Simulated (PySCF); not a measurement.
**C2H2Cl2 (trans-1,2-dichloroethylene): levels of theory compared**

Wanted: a comparison of 6 runs (B2PLYP/def2-SVPD, B3LYP/def2-SVPD, TPSS/def2-SVPD, revPBE/def2-SVPD, wB97M-V/def2-SVPD, wB97X/def2-SVPD) of C2H2Cl2 (trans-1,2-dichloroethylene). 

The calculation is run with PySCF 2.14.0.

1 further run of the same task is left out (set aside as unsound or not needed).

**What is known from experiment.**

Q: How strongly does each isomer bind a positron?
A: Resonant annihilation in low-pressure gas gives binding energies of 66 ± 10 meV for the cis isomer and 14 ± 3 meV for the trans isomer [1]. The cis error bar is large because of additional uncertainties in the measurement [1].

Q: What is the dipole moment?
A: Reference works give 1.90 D [2] and 1.89 D [3] for the cis isomer. In the trans isomer the dipole vanishes by symmetry.

Q: What is the polarisability?
A: A reference work gives a mean electronic polarisability of 7.78 × 10⁻²⁴ cm³ [5]. This is an older value and not a fine test of a calculation.

Q: Where does ionisation begin?
A: Photoelectron spectra taken at 22.3 eV show signal from about 9.5 eV for both isomers, due to ionisation into the X state of the cation [4]. This onset lies below the vertical ionisation energy, which is what a calculation at the fixed neutral geometry gives.

Q: Where does the molecule absorb in the ultraviolet?
A: The broad absorption peaks near 190 nm (6.5 eV) for cis and near 200 nm (6.2 eV) for trans, as quoted from earlier work [4]. Its assignment to a π → π* transition draws on calculated excitation energies [4]. A band maximum is only an approximate measure of the vertical excitation energy.

Sources

[1] "Effect of chlorination on positron binding to hydrocarbons: experiment and theory" (2021, arXiv:2104.05338)
[2] a printed reference work, on selected electric dipole moments of small molecules
[3] a printed reference work, on dipole moments and molecular geometry
[4] "Ultrafast photochemical processes in 1,2-dichloroethene measured with a universal XUV probe" (2024, doi:10.1039/d4cp02952f)
[5] a printed reference work, on dielectric and polar properties of organic molecules

The runs below aren't set against these values.

## (1) Starting point

C2H2Cl2: 6 atoms, total charge 0, spin state singlet. As SMILES, `Cl/C=C/Cl`. Geometry: relaxed at GFN2-xTB.

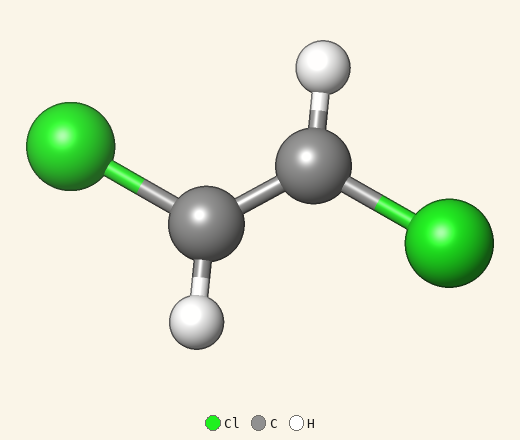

Viewed from a chosen angle; chlorine green, carbon grey, hydrogen white.

## (2) The energy at B2PLYP/def2-SVPD (run 1)

Contents of job.py:

```python
# trans-1,2-dichloroethylene
from pyscf import gto, dft, mp

mol = gto.M(
    atom='''
Cl     3.258511    -0.505313     2.319563
C      1.159252    -0.447071    -0.143355
C     -1.159725     0.445938     0.141295
Cl    -3.261743     0.508072    -2.317787
H      1.886419    -1.182515    -1.899364
H     -1.882715     1.180871     1.899666
''',
    basis='def2-svpd',
    verbose=4,
    unit='bohr',
    max_memory=1860,
)

calc0 = dft.RKS(mol)
calc0.xc = '0.53*HF + 0.47*B88, 0.73*LYP'
calc0.conv_tol = 1e-10
calc0.grids.level = 5
calc0.kernel()
if not calc0.converged:
    calc0 = calc0.newton().run(calc0.mo_coeff, calc0.mo_occ)

pt = mp.MP2(calc0, frozen=12).run()
etot = calc0.e_tot + 0.27 * pt.e_corr
print('PT2 part  %.8f' % (0.27 * pt.e_corr))
print(f'total energy: {etot:.8f} hartree')
```

Run with:

```console
$ OMP_NUM_THREADS=1 python job.py
```

What it wrote:

```text
PySCF version 2.14.0

[... 76 lines left out ...]
converged SCF energy = -996.894734253743
[... 1 line left out ...]
******** <class 'pyscf.mp.mp2.RMP2'> ********
nocc = 12, nmo = 98
frozen orbitals 12
E(RMP2) = -997.592861026753  E_corr = -0.698126773010601
E(SCS-RMP2) = -997.573645173626  E_corr = -0.678910919883299
E_corr(same-spin) = -0.183278316610872
E_corr(oppo-spin) = -0.514848456399729
PT2 part  -0.18849423
total energy: -997.08322848 hartree
```

Run time: 39 s. Hardware: 1 thread of Arm Neoverse N1, shared host; peak memory 0.58 GiB.

## (3) The energy at B3LYP/def2-SVPD (run 2)

Contents of input.xyz:

```xyz
6
C2H2Cl2
Cl     1.724330    -0.267400     1.227460
C      0.613450    -0.236580    -0.075860
C     -0.613700     0.235980     0.074770
Cl    -1.726040     0.268860    -1.226520
H      0.998250    -0.625760    -1.005100
H     -0.996290     0.624890     1.005260
```

Contents of job.py:

```python
# trans-1,2-dichloroethylene
from pyscf import gto, dft

mol = gto.Mole()
mol.atom = 'input.xyz'
mol.basis = 'def2-svpd'
mol.verbose = 3
mol.max_memory = 1860
mol.build()

ks = dft.RKS(mol, xc='b3lyp')
ks.conv_tol = 1e-10
ks.grids.level = 5
ks.kernel()
if not ks.converged:
    ks = ks.newton().run(ks.mo_coeff, ks.mo_occ)

etot = ks.e_tot
print('E(%s) = %.9f' % ('B3LYP', etot))
```

Run with:

```console
$ OMP_NUM_THREADS=1 python job.py
```

What it wrote:

```text
converged SCF energy = -997.48370069674
E(B3LYP) = -997.483700697
```

Wall time 30 s (1 thread of Arm Neoverse N1, shared host); peak memory 0.58 GiB.

## (4) A single-point energy at TPSS/def2-SVPD (run 3)

Contents of input.py:

```python
# trans-1,2-dichloroethylene
from pyscf import gto, dft

mol = gto.M(
    atom='''
Cl     3.258511    -0.505313     2.319563
C      1.159252    -0.447071    -0.143355
C     -1.159725     0.445938     0.141295
Cl    -3.261743     0.508072    -2.317787
H      1.886419    -1.182515    -1.899364
H     -1.882715     1.180871     1.899666
''',
    basis='def2-svpd',
    verbose=3,
    max_memory=1860,
    unit='bohr',
    charge=0,
)

ks = dft.RKS(mol, xc='tpss')
ks.conv_tol = 1e-10
ks.grids.level = 5
ks.kernel()
if not ks.converged:
    ks = ks.newton().run(ks.mo_coeff, ks.mo_occ)

energy = ks.e_tot
print('E(%s) = %.9f' % ('TPSS', energy))
```

Run with:

```console
$ OMP_NUM_THREADS=1 python input.py
```

What it wrote:

```text
converged SCF energy = -997.513293034646
E(TPSS) = -997.513293035
```

Wall time 63 s (1 thread of Arm Neoverse N1, shared host); peak memory 0.61 GiB.

Runs 4 to 5 aren't shown in full; the table further down has their settings and results.

## (5) A single-point energy at wB97X/def2-SVPD (run 6)

Contents of input.py:

```python
from pyscf import gto, dft

molecule = gto.Mole()
molecule.atom = '''
Cl   1.724330  -0.267400   1.227460
C    0.613450  -0.236580  -0.075860
C   -0.613700   0.235980   0.074770
Cl  -1.726040   0.268860  -1.226520
H    0.998250  -0.625760  -1.005100
H   -0.996290   0.624890   1.005260
'''
molecule.spin = 0
molecule.verbose = 4
molecule.basis = 'def2-svpd'
molecule.max_memory = 1860
molecule.build()

ks = dft.RKS(molecule, xc='wb97x')
ks.conv_tol = 1e-10
ks.grids.level = 5
ks.kernel()
if not ks.converged:
    ks = ks.newton().run(ks.mo_coeff, ks.mo_occ)

etot = ks.e_tot
print('E = %.10f Eh' % etot)
```

Run with:

```console
$ OMP_NUM_THREADS=1 python input.py
```

What it wrote:

```text
PySCF version 2.14.0

[INPUT] num. atoms = 6
[INPUT] num. electrons = 48
[INPUT] charge = 0
[INPUT] spin (= nelec alpha-beta = 2S) = 0
[INPUT] symmetry False subgroup None
[INPUT] Mole.unit = angstrom
[INPUT] Symbol           X                Y                Z      unit          X                Y                Z       unit  Magmom
[INPUT]  1 Cl     1.724330000000  -0.267400000000   1.227460000000 AA    3.258511448371  -0.505312765709   2.319563228859 Bohr   0.0
[INPUT]  2 C      0.613450000000  -0.236580000000  -0.075860000000 AA    1.159252491114  -0.447071406550  -0.143354623810 Bohr   0.0
[INPUT]  3 C     -0.613700000000   0.235980000000   0.074770000000 AA   -1.159724922646   0.445937570875   0.141294822334 Bohr   0.0
[INPUT]  4 Cl    -1.726040000000   0.268860000000  -1.226520000000 AA   -3.261742880044   0.508071765851  -2.317786886302 Bohr   0.0
[INPUT]  5 H      0.998250000000  -0.625760000000  -1.005100000000 AA    1.886419103847  -1.182515019708  -1.899363727800 Bohr   0.0
[INPUT]  6 H     -0.996290000000   0.624890000000   1.005260000000 AA   -1.882715240643   1.180870957979   1.899666083980 Bohr   0.0

nuclear repulsion = 176.806319193518
number of shells = 46
number of NR pGTOs = 170
number of NR cGTOs = 110
basis = def2-svpd
ecp = {}

******** <class 'pyscf.dft.rks.RKS'> ********
method = RKS
initial guess = minao
damping factor = 0
level_shift factor = 0
DIIS = <class 'pyscf.scf.diis.CDIIS'>
diis_start_cycle = 1
diis_space = 8
diis_damp = 0
SCF conv_tol = 1e-10
SCF conv_tol_grad = None
SCF max_cycles = 50
direct_scf = True
direct_scf_tol = 1e-13
XC library pyscf.dft.libxc version 7.0.0
    S. Lehtola, C. Steigemann, M. J.T. Oliveira, and M. A.L. Marques.,  SoftwareX 7, 1–5 (2018)
XC functionals = wb97x
radial grids:
    Treutler-Ahlrichs [JCP 102, 346 (1995); DOI:10.1063/1.469408] (M4) radial grids

becke partition: Becke, JCP 88, 2547 (1988); DOI:10.1063/1.454033
pruning grids: <function nwchem_prune>
grids dens level: 5
symmetrized grids: False
atomic radii adjust function: <function treutler_atomic_radii_adjust>
small_rho_cutoff = 0
Set gradient conv threshold to 1e-05
Initial guess from minao.
tot grids = 219136
init E= -997.961923767376
  HOMO = -0.263252484500228  LUMO = -0.00767233851106264  gap/eV = 6.95469
cycle= 1 E= -997.391951529492  delta_E= 0.57  |g|= 0.348  |ddm|= 3.18
  HOMO = -0.38028871639214  LUMO = -0.00419626536465856  gap/eV = 10.23400
cycle= 2 E= -997.408169978518  delta_E= -0.0162  |g|= 0.297  |ddm|= 1.38
  HOMO = -0.357381243047291  LUMO = 0.0531629511564282  gap/eV = 11.17148
cycle= 3 E= -997.431229537651  delta_E= -0.0231  |g|= 0.0261  |ddm|= 0.587
  HOMO = -0.358971993085903  LUMO = 0.0527545773131997  gap/eV = 11.20365
cycle= 4 E= -997.431540627057  delta_E= -0.000311  |g|= 0.00765  |ddm|= 0.0744
  HOMO = -0.358658234477685  LUMO = 0.0532868606741359  gap/eV = 11.20960
cycle= 5 E= -997.431570088103  delta_E= -2.95e-05  |g|= 0.00156  |ddm|= 0.0314
  HOMO = -0.358590689584491  LUMO = 0.0533209518957629  gap/eV = 11.20869
cycle= 6 E= -997.431572081102  delta_E= -1.99e-06  |g|= 0.000399  |ddm|= 0.00692
  HOMO = -0.358673442452792  LUMO = 0.0532810739705032  gap/eV = 11.20985
cycle= 7 E= -997.431572199102  delta_E= -1.18e-07  |g|= 0.000103  |ddm|= 0.00149
  HOMO = -0.358658764609146  LUMO = 0.0533011778122416  gap/eV = 11.21000
cycle= 8 E= -997.431572207022  delta_E= -7.92e-09  |g|= 2.58e-05  |ddm|= 0.000429
  HOMO = -0.358663087715114  LUMO = 0.0532985257680947  gap/eV = 11.21005
cycle= 9 E= -997.431572207351  delta_E= -3.29e-10  |g|= 1.54e-05  |ddm|= 0.000125
  HOMO = -0.358663836748286  LUMO = 0.0532979638121467  gap/eV = 11.21005
cycle= 10 E= -997.431572207423  delta_E= -7.16e-11  |g|= 3.72e-06  |ddm|= 3.29e-05
  HOMO = -0.358663650857826  LUMO = 0.0532982766497758  gap/eV = 11.21006
Extra cycle  E= -997.431572207424  delta_E= -1.14e-12  |g|= 3.17e-06  |ddm|= 1.14e-05
converged SCF energy = -997.431572207424
E = -997.4315722074 Eh
```

It took 43 s on 1 thread of Arm Neoverse N1, shared host; peak memory 0.58 GiB.

## (6) Overview of the runs

```csv
run,level,frozen core orbitals,nlc grid,energy (Eh),dipole moment (D),HOMO energy (eV),LUMO energy (eV),wall time
1,B2PLYP/def2-SVPD,12,–,-997.083228,0.00,-8.40,0.67,39 s
2,B3LYP/def2-SVPD,–,–,-997.483701,0.00,-7.22,-0.96,30 s
3,TPSS/def2-SVPD,–,–,-997.513293,0.00,-6.36,-1.54,63 s
4,revPBE/def2-SVPD,–,–,-997.268037,0.00,-6.24,-1.63,29 s
5,wB97M-V/def2-SVPD,–,1,-997.379443,0.00,-9.63,1.36,2.4 min
6,wB97X/def2-SVPD,–,–,-997.431572,0.00,-9.76,1.45,43 s
```

## (7) What came out

```
            quantity          value
 run 6: total energy  -997.43157 Eh
run 6: dipole moment         0.00 D
  run 6: HOMO energy       -9.76 eV
  run 6: LUMO energy        1.45 eV
run 6: HOMO–LUMO gap       11.21 eV
```

The HOMO–LUMO gap runs from 4.62 eV (revPBE/def2-SVPD) to 11.21 eV (wB97X/def2-SVPD). Totals of different functionals can't be ranked against each other. All runs together took 5.8 min, the longest 2.4 min.
